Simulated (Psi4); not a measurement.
# CH3F (fluoromethane): OMP2/def2-TZVPP (density fitting for correlation)

Aim: the energy change on altering one bond length of CH3F (fluoromethane) at OMP2/def2-TZVPP (density fitting for correlation), from 2 runs. The job is set up through a Python script.

The calculation is run with Psi4 1.11.

2 further runs of the same task are left out: 1 that didn't finish, 1 set aside as unsound or not needed.

**What is known from experiment.**

The species is fluoromethane, a symmetric top of C₃ᵥ symmetry, and most of the values are compiled ones from reference works. The compiled geometry has a C–F bond of 1.383 Å, a C–H bond of 1.100 Å and an H–C–H angle of 110.6° [6]; a rounded C–F length of 139 pm is also tabulated [10]. Hard X-ray diffraction on the fluid near and above its critical point gave a C–F distance of 1.416 ± 0.008 Å, independent of density [9]. This distance, called an equilibrium one in the source, comes from a Debye-equation fit with a separate displacement parameter [9]. It exceeds the compiled 1.383 Å by 0.033 Å, about four times its stated uncertainty, and is unusually long for this molecule, so it is a poor reference for the free-molecule geometry. The rotational constant B, perpendicular to the symmetry axis, is 25536.12 MHz [8]. An older microwave value of 0.851204 cm⁻¹ [7] is about 0.07% lower on conversion; the former is preferred because it matches the well-established ground-state constant.

The C–F stretch ν₃ of the isolated monomer lies at 1048.6 cm⁻¹ in the infrared [13]. An older compiled value puts the CH₃ deformation ν₂ at 1468 cm⁻¹ [14], but this figure is closer to the degenerate deformation ν₅, which lies slightly above ν₂, so the assignment is doubtful. The electric dipole moment is given as 6.19 × 10⁻³⁰ C m [1], 1.85 D [2] and 1.858 D [3], which agree to within 0.01 D. The mean static polarisability, from the dielectric constant, is 3.30 × 10⁻⁴⁰ C² m² J⁻¹ [1].

Photoelectron spectroscopy gives an adiabatic ionisation energy of 12.54 eV and a vertical one of 13.05 eV for the 2e orbital [4]; another compilation has 12.47 eV for the first ionisation energy [5]. The vertical value is the one to set beside a calculation at the fixed geometry of the neutral molecule. Core-level binding energies from X-ray photoelectron spectroscopy are 293.6 ± 0.2 eV for C 1s and 692.4 ± 0.2 eV for F 1s [11]. The proton affinity is 598.9 kJ/mol [12], and the C–F bond strength, for dissociation into CH₃ and F, is 460 kJ/mol [10]. Relative to a static calculation, anharmonicity lowers the C–F stretch by roughly 20–30 cm⁻¹, zero-point energy lowers the bond strength by roughly 25 kJ/mol, and the dielectric polarisability includes a positive vibrational part beyond the electronic one.

The compiled ¹H NMR shifts of the methyl protons are 4.26 ppm [18], 4.3 ppm [17] and 4.5 ppm [16], and the geminal ²J(H–H) coupling is −9.6 Hz [15]; these are suited only to coarse comparison.

Sources

[1] a printed reference work, on molecular polarisabilities and hyperpolarisabilities of small molecules
[2] a printed reference work, on gas-phase electric dipole moments of small molecules
[3] a printed reference work, on permittivity and dipole moments of gases
[4] a printed reference work, on ionization energies of small gas-phase molecules
[5] a printed reference work, on gas-phase proton affinities and ionisation energies
[6] a printed reference work, on calculated and experimental geometries of small molecules
[7] a printed reference work, on microwave rotational spectroscopy of symmetric top molecules
[8] a printed reference work, on rotational energy levels of symmetric rotor molecules
[9] "The structure of fluid trifluoromethane and methylfluoride" (2000, arXiv:cond-mat/0006157)
[10] a printed reference work, on naming, properties and preparation of alkyl halides
[11] a printed reference work, on core-level binding energies of small gas molecules
[12] a printed reference work, on gas-phase proton affinities of small molecules
[13] a printed reference work, on infrared predissociation spectroscopy of size-selected molecular clusters
[14] a printed reference work, on photoelectron spectra of fluoromethanes and halogenated ethane
[15] a printed reference work, on geminal proton coupling constants in NMR spectroscopy
[16] a printed reference work, on proton NMR chemical shifts of organic groups
[17] a printed reference work, on proton NMR shifts, units and azeotrope tables
[18] a printed reference work, on proton NMR chemical shifts and substituent effects

The runs below aren't set against these values.

## Step 1: Starting point

CH3F: 5 atoms, total charge 0, spin state singlet. SMILES: `CF`. The coordinates come from a PBE0-D4/def2-TZVP relaxation.

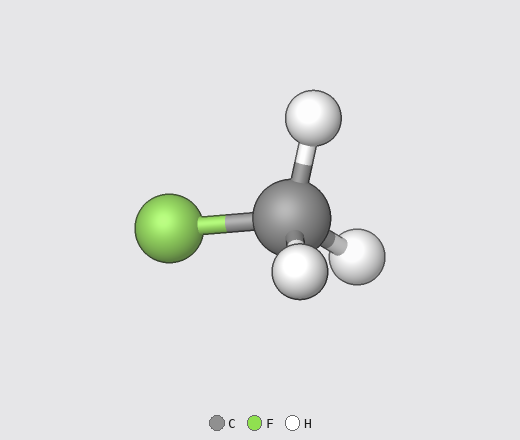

Viewed from a chosen angle; carbon grey, fluorine green, hydrogen white.

## Step 2: A single-point energy at OMP2/def2-TZVPP (density fitting for correlation)

File ch3f.xyz:

```xyz
5
CH3F
C     -0.050700     0.032900     0.007800
F      1.094100    -0.710500    -0.168600
H     -0.918700    -0.626900    -0.058000
H     -0.104800     0.796000    -0.772000
H     -0.019800     0.508500     0.990700
```

File job.py:

```python
import psi4

psi4.set_memory(1600000000)
psi4.set_num_threads(1)
psi4.core.set_output_file('psi4.out', False)

with open('ch3f.xyz') as f:
    atoms = ''.join(f.readlines()[2:])
molecule = psi4.geometry('0 1\n' + atoms + 'symmetry c1')

psi4.set_options({
    'puream': True,
    'e_convergence': 1e-09,
    'd_convergence': 1e-08,
    'scf_type': 'pk',
    'num_frozen_docc': 2,
})

result = psi4.energy('omp2/def2-TZVPP', molecule=molecule)
print(f'omp2/def2-TZVPP energy: {result:.10f} Eh')
```

The run is started by

```
$ python job.py
```

psi4.out (excerpt; [...] marks lines left out):

```text
[...]
  Running in c1 symmetry.
[...]
  Nuclear repulsion =   37.451250055602642
[...]
  Multiplicity = 1
[...]
  Nalpha       = 9
  Nbeta        = 9
[...]
    Number of basis functions: 104
[...]
   @RHF iter   1:  -139.06780079262188   -5.90910e-01   2.51184e-03 DIIS/ADIIS
[...]
   @RHF iter  10:  -139.10221796260174   -4.32010e-12   3.02664e-09 DIIS
[...]
    Orbital Energies [Eh]
    ---------------------
    Doubly Occupied:
       1A    -26.274194     2A    -11.304706     3A     -1.587138
       4A     -0.952956     5A     -0.695917     6A     -0.695903
       7A     -0.675648     8A     -0.528588     9A     -0.528563
[...]
  @RHF Final Energy:  -139.10221796260174
   => Energetics <=
    Nuclear Repulsion Energy =             37.4512500556026424
    One-Electron Energy =                -266.6197124229173596
    Two-Electron Energy =                  90.0662444047129611
    Total Energy =                       -139.1022179626017419
[...]
 Multipole Moments:
 ------------------------------------------------------------------------------------
     Multipole            Electronic (a.u.)      Nuclear  (a.u.)        Total (a.u.)
 ------------------------------------------------------------------------------------
 L = 1.  Multiply by 2.5417464519 to convert [e a0] to [Debye]
 Dipole X            :          2.4000561           -3.0609235           -0.6608674
 Dipole Y            :         -1.5587110            1.9878344            0.4291234
 Dipole Z            :         -0.3697993            0.4716312            0.1018319
 Magnitude           :                                                    0.7945202
[...]
	Warning: cc_lambda option is changed to TRUE
	For this residual convergence, default PCG convergence is:     1.00e-07
[...]
	DF-MP2 Total Energy (a.u.)         :  -139.53412493160528
[...]
	DF-MP2 Total Energy (a.u.)         :  -139.53823855708825
[...]
	DF-OMP2 Total Energy (a.u.)        :  -139.53823855708683
[...]
```

Standard output:

```text
omp2/def2-TZVPP energy: -139.5382385571 Eh
```

Wall time 13 s (1 thread of AMD EPYC 7R43 (Zen 3), shared host); peak memory 0.41 GiB.

## Step 3: The distorted shape at the same level

File ch3f.xyz:

```xyz
5
CH3F
C     -0.034471    -0.196017     0.241726
F      1.110329    -0.939417     0.065326
H     -0.902471    -0.855817     0.175926
H     -0.104800     0.796000    -0.772000
H     -0.003571     0.279583     1.224626
```

File calc.py:

```python
import psi4

psi4.set_memory('1600 MB')
psi4.set_num_threads(1)
psi4.set_output_file('ch3f.out', False)

with open('ch3f.xyz') as f:
    atoms = ''.join(f.readlines()[2:])
m = psi4.geometry('0 1\n' + atoms + 'symmetry c1')

psi4.set_options({
    'basis': 'def2-TZVPP',
    'reference': 'rhf',
    'puream': True,
    'e_convergence': 1e-09,
    'd_convergence': 1e-08,
    'scf_type': 'pk',
    'num_frozen_docc': 2,
})

result, w = psi4.energy('omp2', molecule=m, return_wfn=True)
print(f'total energy {result:.8f} hartree = {result * 27.211386:.5f} eV')
```

The run is started by

```
$ python calc.py
```

ch3f.out (excerpt; [...] marks lines left out):

```text
[...]
  Running in c1 symmetry.
[...]
  Nuclear repulsion =   36.431437655042977
[...]
  Multiplicity = 1
[...]
  Nalpha       = 9
  Nbeta        = 9
[...]
    Number of basis functions: 104
[...]
   @RHF iter   1:  -139.02203130129044   -6.93003e-01   2.50821e-03 ADIIS/DIIS
[...]
   @RHF iter  10:  -139.05863687848230   -1.21645e-11   8.57018e-09 DIIS
[...]
    Orbital Energies [Eh]
    ---------------------
    Doubly Occupied:
       1A    -26.284974     2A    -11.341593     3A     -1.595721
       4A     -0.936097     5A     -0.704744     6A     -0.691165
       7A     -0.668991     8A     -0.536945     9A     -0.476187
[...]
  @RHF Final Energy:  -139.05863687848230
   => Energetics <=
    Nuclear Repulsion Energy =             36.4314376550429770
    One-Electron Energy =                -264.5073150230996930
    Two-Electron Energy =                  89.0172404895744194
    Total Energy =                       -139.0586368784823037
[...]
 Multipole Moments:
 ------------------------------------------------------------------------------------
     Multipole            Electronic (a.u.)      Nuclear  (a.u.)        Total (a.u.)
 ------------------------------------------------------------------------------------
 L = 1.  Multiply by 2.5417464519 to convert [e a0] to [Debye]
 Dipole X            :          2.4396275           -3.0752392           -0.6356116
 Dipole Y            :         -1.8746820            2.1897627            0.3150807
 Dipole Z            :         -0.0616199            0.2652844            0.2036646
 Magnitude           :                                                    0.7380767
[...]
	Warning: cc_lambda option is changed to TRUE
	For this residual convergence, default PCG convergence is:     1.00e-07
[...]
	DF-MP2 Total Energy (a.u.)         :  -139.49449978065692
[...]
	DF-MP2 Total Energy (a.u.)         :  -139.49915945193740
[...]
	DF-OMP2 Total Energy (a.u.)        :  -139.49915945193840
[...]
```

On the terminal:

```text
total energy -139.49915945 hartree = -3795.96547 eV
```

Wall time 15 s (1 thread of AMD EPYC 7R43 (Zen 3), shared host); peak memory 0.41 GiB.

## Step 4: What came out

Level: OMP2/def2-TZVPP (density fitting for correlation), 2 core orbitals frozen.

| quantity | value |
| --- | --- |
| first shape: total energy | -139.53824 Eh |
| first shape: HOMO energy (Hartree–Fock orbitals) | -14.38 eV |
| first shape: LUMO energy (Hartree–Fock orbitals) | 4.19 eV |
| first shape: HOMO–LUMO gap (Hartree–Fock orbitals) | 18.57 eV |
| first shape: correlation energy (2 core orbitals frozen) | -436.0 mEh |
| distorted shape: total energy | -139.49916 Eh |
| distorted shape: HOMO energy (Hartree–Fock orbitals) | -12.96 eV |
| distorted shape: LUMO energy (Hartree–Fock orbitals) | 3.68 eV |
| distorted shape: HOMO–LUMO gap (Hartree–Fock orbitals) | 16.63 eV |
| distorted shape: correlation energy (2 core orbitals frozen) | -440.5 mEh |
| energy change with the C1–H4 bond stretched from 1.092 to 1.420 Å | 1.063 eV |

**Reading.** With the C1–H4 bond stretched from 1.092 to 1.420 Å the energy rises by 1.06 eV (103 kJ/mol). The first shape isn't relaxed at this level, so the change isn't measured from a minimum.
